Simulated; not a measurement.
# An interface of HgTe on CdTe, part 3 of 4

This session takes CdTe and sets out to relax bulk HgTe, strain HgTe to the base's plane, then build the interface, and read its line-up and energy.

DFT r2SCAN, scalar-relativistic, plane waves, PAW. The steps go on from the part before.

## (6) Changed: chi_scale 0.3

The COD entry's cell or inner coordinates are ideal or old and differ from later refinements, so a difference from it is no clean test against experiment.

Contents of input.yaml:

```yaml
crystal:
  lattice:
    - [0.0, 3.2778966161, 3.2778966161]
    - [3.2778966161, 0.0, 3.2778966161]
    - [3.2778966161, 3.2778966161, 0.0]
  atoms:
    - { symbol: Cd, position: [0.0, 0.0, 0.0] }
    - { symbol: Te, position: [0.75, 0.75, 0.75] }
basis:
  ecutwfc: 500
kpoints:
  mp_grid: { grid: [8, 8, 8] }
hamiltonian:
  xc: r2scan
scf:
  occupations: { method: gaussian, width: 0.02 }
  initial_density: { chi_scale: 0.3 }
output:
  forces: true
  eigenvalues: true
  stress: true
```

On the command line:

```
$ dft run input.yaml --threads 4 --pin off --max-ram 10240MiB --backend cpu --events-out ev --progress --plain --runs-dir out
```

Output (excerpt; [...] marks lines left out):

```text
Warning: RAYON_NUM_THREADS=4 ignored (pool sized by the plan → 4); use --threads N
[...]
Pseudopotentials: kind: paw
Pseudopotential: Cd, paw, valence charge 20, recommended cutoff 500 eV (meta_gga), Cd.paw
Pseudopotential: Te, paw, valence charge 16, recommended cutoff 500 eV (meta_gga), Te.paw
Functional definition: r2SCAN
[...]
Crystal: 2 atoms, lattice volume = 70.439 Å³
[...]
E sigma→0 (E₀):  -15264.140231 eV
Fermi energy:    7.313180 eV
[...]
--- Forces (eV/Å), atoms counted from 1 ---
  atom   1  Cd    -0.00000000     0.00000000     0.00000000
  atom   2  Te     0.00000000    -0.00000000     0.00000000
[...]
--- Stress (GPa, compression-positive) ---
        0.034416      -0.000000       0.000000
        0.000000       0.034416       0.000000
       -0.000000       0.000000       0.034416
  P = ⅓ Tr σ = 0.0344 GPa (0.344 kbar)
--- Band table (eV; the first three rows and the last of 29) ---
[... band rows left out ...]
[...]
```

Wall time 3.7 s (4 threads of Arm Neoverse V1, shared host); peak memory 0.56 GiB.

```
    run     ending  energy change  pressure (GPa)  gap (eV)  force (eV/Å)  cycles   time
 step 5  converged              0             0.0      1.17          0.00       6  5.6 s
variant  converged   0.0 meV/atom             0.0      1.17          0.00       8  3.7 s
```

The changed start doesn't alter the result here (within 0.5 meV/atom).

This run fixes the bulk's energy and where its band edges lie against its mean electrostatic potential. Its energy with the smearing taken to zero: -7632.0701 eV/atom.

## (7) HgTe strained to the base's plane

The (111) plane of HgTe is fitted to the (111) plane of CdTe, a strain of -0.2 % along x and -0.2 % along y; the third vector and the atoms relax.

Contents of input.yaml:

```yaml
crystal:
  lattice:
    - [4.6356458505, 0.0, 0.0]
    - [-2.3178229253, 4.0145870695, 0.0]
    - [2.3178229253, -1.3381956898, 3.805001452]
  atoms:
    - { symbol: Hg, position: [0.0, 0.0, 0.0] }
    - { symbol: Te, position: [0.75, 0.25, 0.75] }
basis:
  ecutwfc: 500
kpoints:
  mp_grid: { grid: [9, 9, 9] }
hamiltonian:
  xc: r2scan
scf:
  occupations: { method: gaussian, width: 0.1 }
output:
  forces: true
  stress: true
  eigenvalues: true
relax:
  adjacent_minimum: "off"
  f_tol: 0.01
  max_steps: 50
  cell: { fix: [a, b, gamma], stress_tol: 0.1 }
```

On the command line:

```
$ dft run input.yaml --threads 4 --pin off --max-ram 10240MiB --backend cpu --events-out ev --progress --plain --runs-dir out
```

Output (excerpt; [...] marks lines left out):

```text
Warning: RAYON_NUM_THREADS=4 ignored (pool sized by the plan → 4); use --threads N
[...]
[... 4 set-up lines as earlier in the session ...]
[...]
Crystal: 2 atoms, lattice volume = 70.812 Å³
[...]
  cell:  # Å, volume = 70.7544 Å³
    - [4.6356458505110165, 2.886710842150899e-11, -2.0304770451157455e-11]
    - [-2.3178229252805083, 4.014587069476026, -7.432451289689871e-12]
    - [2.317822925280495, -1.3381956897990668, 3.8019143649597495]
  atoms:
    - { symbol: Hg, position: [-0.0003254604882824503, 0.0003254604882824503, 0.0009763814648473507] }
    - { symbol: Te, position: [0.7503254604882827, 0.24967453951171759, 0.7490236185351528] }
```

Wall time 24 s (4 threads of Arm Neoverse V1, shared host); peak memory 0.68 GiB.

Relaxation path:

| step | E - E(step 1) (eV/cell) | largest force component (eV/Å) | pressure (GPa) | volume (Å³) |
| --- | --- | --- | --- | --- |
| 1 | 0.0000 | 0.0250 | 0.11 | 70.81 |
| 2 | -0.0001 | 0.0002 | 0.14 | 70.75 |
| 3 | -0.0001 | 0.0001 | 0.14 | 70.75 |

Step 1 is the start. Step 3 repeats the geometry before it on a plane-wave basis chosen anew for that cell, so its energy need not be comparable with the rows above.

Lengths and angles in the start's conventional setting:

|  | before | after | change |
| --- | --- | --- | --- |
| a (Å) | 4.636 | 4.636 | 0.0 % |
| b (Å) | 4.636 | 4.636 | 0.0 % |
| c (Å) | 11.415 | 11.406 | -0.1 % |
| volume (Å³/atom) | 35.41 | 35.38 | -0.1 % |
| shortest distance (Å) | 2.840 | 2.843 | +0.1 % |
| space group (0.01 Å) | R3m | R3m | same |

The run keeps the 6 symmetry operations of the start, so it could not have lowered the symmetry.

## (8) Changed: lower_state_search standard, eigensolver.kind davidson

Edit input.yaml of step 7 so:

```diff
@@ -16,6 +16,8 @@
   occupations: { method: gaussian, width: 0.1 }
+  lower_state_search: standard
+  eigensolver: { kind: davidson }
 output:
   forces: true
+  eigenvalues: true
   stress: true
-  eigenvalues: true
 relax:
```

On the command line:

```
$ dft run input.yaml --threads 4 --pin off --max-ram 10240MiB --backend cpu --events-out ev --progress --plain --runs-dir out
```

Output (excerpt; [...] marks lines left out):

```text
Warning: RAYON_NUM_THREADS=4 ignored (pool sized by the plan → 4); use --threads N
[...]
[... 4 set-up lines as earlier in the session ...]
[...]
Crystal: 2 atoms, lattice volume = 70.812 Å³
[...]
  cell:  # Å, volume = 70.7544 Å³
    - [4.6356458505110165, 2.886710842150899e-11, -2.0304770451145732e-11]
    - [-2.3178229252805083, 4.014587069476026, -7.43245128970415e-12]
    - [2.317822925280495, -1.3381956897990668, 3.8019145157472227]
  atoms:
    - { symbol: Hg, position: [-0.0003255976051674972, 0.0003255976051674972, 0.0009767928155024913] }
    - { symbol: Te, position: [0.7503255976051676, 0.2496744023948325, 0.7490232071844974] }
```

Wall time 29 s (4 threads of Arm Neoverse V1, shared host); peak memory 0.68 GiB.

```
    run     ending  energy change  pressure (GPa)  gap (eV)  force (eV/Å)  cycles  time
 step 7  converged              0             0.1      0.00          0.00       -  24 s
variant  converged   0.0 meV/atom             0.1      0.00          0.00       -  29 s
```

The changed input (search for lower states and solver) leaves the energy the same to the digits printed.

The pressure that remains comes from the held plane.

## (9) Single point of the strained film

Contents of input.yaml:

```yaml
crystal:
  lattice:
    - [4.6356458505, 0.0, 0.0]
    - [-2.3178229253, 4.0145870695, 0.0]
    - [2.3178229253, -1.3381956898, 3.801914365]
  atoms:
    - { symbol: Hg, position: [-0.0003254605, 0.0003254605, 0.0009763815] }
    - { symbol: Te, position: [0.7503254605, 0.2496745395, 0.7490236185] }
basis:
  ecutwfc: 500
kpoints:
  mp_grid: { grid: [9, 9, 9] }
hamiltonian:
  xc: r2scan
scf:
  occupations: { method: gaussian, width: 0.1 }
output:
  forces: true
  stress: true
  eigenvalues: true
```

On the command line:

```
$ dft run input.yaml --threads 4 --pin off --max-ram 10240MiB --backend cpu --events-out ev --progress --plain --runs-dir out
```

Output (excerpt; [...] marks lines left out):

```text
[...]
SCF converged after 6 iterations
Free energy (F): -20823.043448 eV
[...]
E sigma→0 (E₀):  -20823.043312 eV
Entropy (-TS):   -0.000274 eV (-0.137 meV/atom)
Fermi energy:    7.797339 eV
[...]
--- Forces (eV/Å), atoms counted from 1 ---
  atom   1  Hg    -0.00000000    -0.00000000    -0.00005014
  atom   2  Te     0.00000000     0.00000000     0.00004876
[...]
--- Stress (GPa, compression-positive) ---
        0.199627       0.000000      -0.000000
        0.000000       0.199627      -0.000000
       -0.000000      -0.000000       0.019425
  P = ⅓ Tr σ = 0.1396 GPa (1.396 kbar)
--- Band table (eV; the first three rows and the last of 85) ---
  k-point 0: bands = ["-109.2981", "-57.1428", "-57.1422", "-57.1422", "-29.6607", "-29.6595", "-29.6595", "-29.6508", "-29.6508", "-4.2999", "0.3684", "0.3719", "0.3719", "0.8801", "0.8801", "7.2357", "7.7441", "7.7632", "7.7632", "12.4064", "12.4448", "12.4448"]
[...]
```

Wall time 7.4 s (4 threads of Arm Neoverse V1, shared host); peak memory 0.66 GiB.

## (10) The interface cell

6 atoms of HgTe (111) lie on 6 atoms of CdTe (111), repeated as a superlattice. The planes that meet are Cd and Te at one interface, Te and Hg at the other. The film continues the base's lattice.

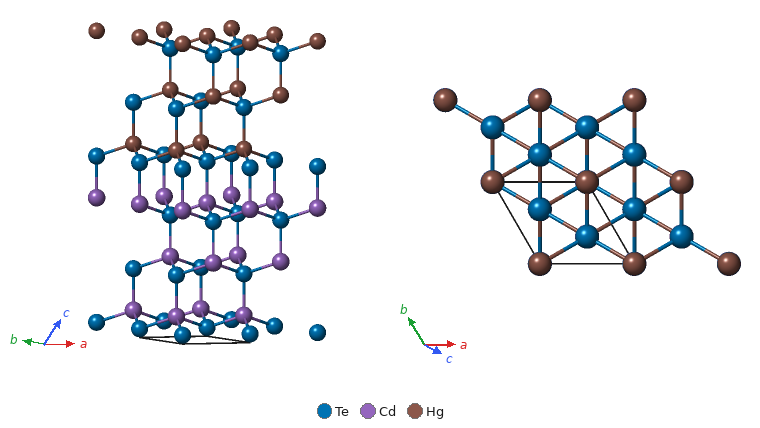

The stack as built, seen from the side (left, normal up) and from above (right); tellurium blue, cadmium purple, mercury brown. 2×2 surface cells are drawn, with atoms on the cell's edges repeated; the outline under the slab is one cell, and the vacuum is left out.

(Continued in part 4 of 4.)
